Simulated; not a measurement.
# SnSe2: structure and electronic properties, part 3 of 3

This session takes SnSe2 and sets out to relax cell and atoms.

DFT HSE06, scalar-relativistic, plane waves, PAW. The steps go on from the part before.

## 4. Second relaxation

input.yaml

```yaml
crystal:
  lattice:
    - [3.8286320522, 0.0, 0.0]
    - [-1.9143160261, 3.315692619, 0.0]
    - [0.0, 0.0, 6.8445572381]
  atoms:
    - { symbol: Sn, position: [0.0, 0.0, 0.0] }
    - { symbol: Se, position: [0.3333333333, 0.6666666667, 0.2280242044] }
    - { symbol: Se, position: [0.6666666667, 0.3333333333, 0.7719757956] }
basis:
  ecutwfc: 420
kpoints:
  mp_grid: { grid: [6, 6, 4] }
hamiltonian:
  xc: hse06
scf:
  occupations: { method: gaussian, width: 0.02 }
output:
  forces: true
  stress: true
  eigenvalues: true
  write_density: true
  write_potential: true
  elf: true
  volumetric_format: npy
relax:
  adjacent_minimum: "off"
  f_tol: 0.005
  max_steps: 80
  cell: { stress_tol: 0.05 }
```

On the command line:

```bash
$ dft run input.yaml --threads 4 --pin off --max-ram 10240MiB --backend cpu --events-out ev --progress --plain --runs-dir out
```

Output, shortened:

```text
Warning: RAYON_NUM_THREADS=4 ignored (pool sized by the plan → 4); use --threads N
[...]
Pseudopotentials: kind: paw
Pseudopotential: Sn, paw, valence charge 14, recommended cutoff 420 eV (normal), Sn.paw
Pseudopotential: Se, paw, valence charge 16, recommended cutoff 420 eV (normal), Se.paw
Functional definition: HSE06
[...]
Crystal: 3 atoms, lattice volume = 86.889 Å³
[...]
  F+E_penalty+E_count = -16970.51369872 eV   max|allowed force component| = 3.091e-3 eV/Å   (the final SCF, on the basis selected at the relaxed cell)
  cell:  # Å, volume = 86.8887 Å³
    - [3.8286320522297053, 0.0, 0.0]
    - [-1.9143160261148526, 3.315692618974275, 0.0]
    - [0.0, 0.0, 6.8445572381]
  atoms:
    - { symbol: Sn, position: [0.0, 0.0, 0.0] }
    - { symbol: Se, position: [0.3333333333333333, 0.6666666666666666, 0.22802420439999999] }
    - { symbol: Se, position: [0.6666666666666666, 0.3333333333333333, 0.7719757955999998] }
```

Run time: 2.4 min. Hardware: 4 threads of Intel Xeon at 2.50GHz (Skylake/Cascade Lake), shared host; peak memory 2.5 GiB.

Relaxation path:

| step | energy from step 1 (eV/cell) | largest force component (eV/Å) | pressure (GPa) | volume (Å³) |
| --- | --- | --- | --- | --- |
| 1 | 0.0000 | 0.0031 | 0.01 | 86.89 |
| 2 | 0.0000 | 0.0031 | 0.01 | 86.89 |

Step 1 is the start. Step 2 repeats the geometry before it on a plane-wave basis chosen anew for that cell, so its energy need not be comparable with the rows above.

|  | before | after | change |
| --- | --- | --- | --- |
| a (Å) | 3.829 | 3.829 | 0.0 % |
| b (Å) | 3.829 | 3.829 | 0.0 % |
| c (Å) | 6.845 | 6.845 | 0.0 % |
| volume (Å³/atom) | 28.96 | 28.96 | 0.0 % |
| shortest distance (Å) | 2.706 | 2.706 | 0.0 % |
| space group (0.01 Å) | P-3m1 | P-3m1 | same |

Forces and stress were held to the start's 12 operations: a distortion of lower symmetry was not tested.

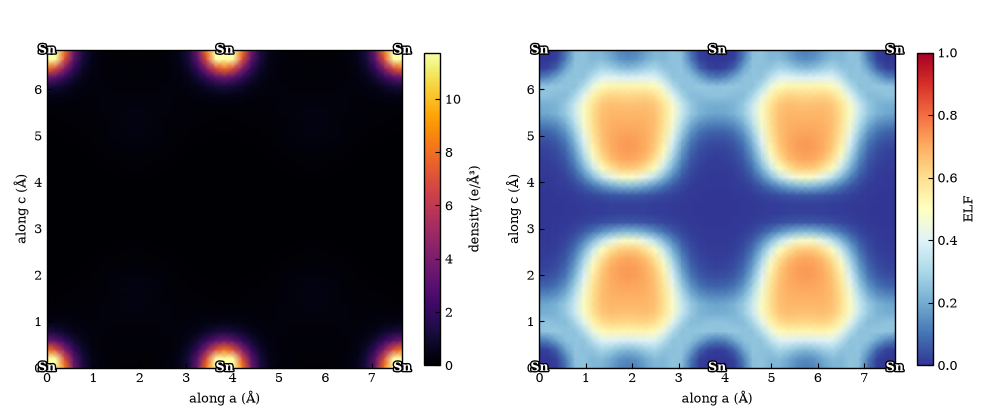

Density (left) and ELF (right) in a lattice plane of the grid's cell (edges 3.83 and 6.84 Å, at 0.000 of the third edge), which holds Sn. Only atoms in the plane are labelled; the density scale stops at 11.74 e/Å³. Both are smooth fields of the valence electrons: close to the nuclei they are not physical.

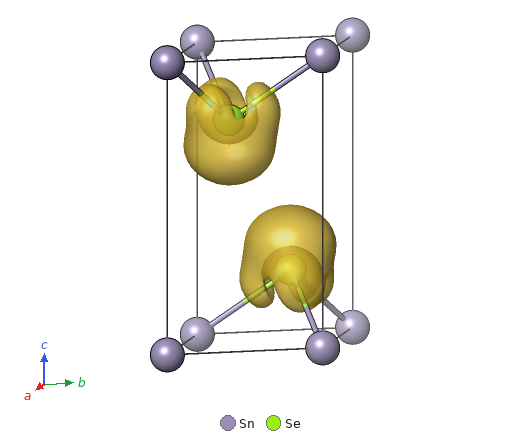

Surface of ELF = 0.75, drawn in one cell.

Maxima of ELF outside the ion cores: 0.88 beside Se, off the lines to its neighbours, 1.0 Å from Se; 0.81 on the Se–Sn line, 1.0 Å from Se.

## 5. Results

What follows sums up all 3 parts. Changes of volume or cell count from the first structure of part 1.

| quantity | value |
| --- | --- |
| relaxed cell | a = 3.829 Å, b = 3.829 Å, c = 6.845 Å, α = 90.00°, β = 90.00°, γ = 120.00° |
| space group (0.01 Å) | P-3m1 (No. 164) |
| volume | 28.96 Å³/atom |

The cell grew by 12.6 % in volume on relaxing. The shape changed too: the edges of the input's cell moved by +0.5, +0.5, +11.5 %. One edge grew most, across layers that this level holds without a dispersion term. A measured lattice constant a of SnSe2 is 3.811 Å (a printed reference work, data compilation); the calculated 3.829 Å misses it by +0.5 %. 1 more, off the median of the measured values, is set aside. A measured lattice constant c of SnSe2 is 6.137 Å (powder; “Spacing Dependent and Doping Independent Superconductivity in Intercalated 1T Two Dimensional SnSe2”, 2019, arxiv:1903.08036); the calculated 6.845 Å misses it by +11.5 %. So large a difference can come from the functional (as between layers that it hardly binds), but also from another choice of axes, another phase or a misread value. 2 values of this kind are on record in papers (6.12 to 6.137 Å); this one was drawn at random among those near their median. That is the cell relaxed with HSE06, without thermal expansion or zero-point motion. This level has no dispersion term, which layered crystals need along their stacking axis. Layers here are held mostly by dispersion, which this level lacks, so their spacing and the stiffness across them are unreliable there.
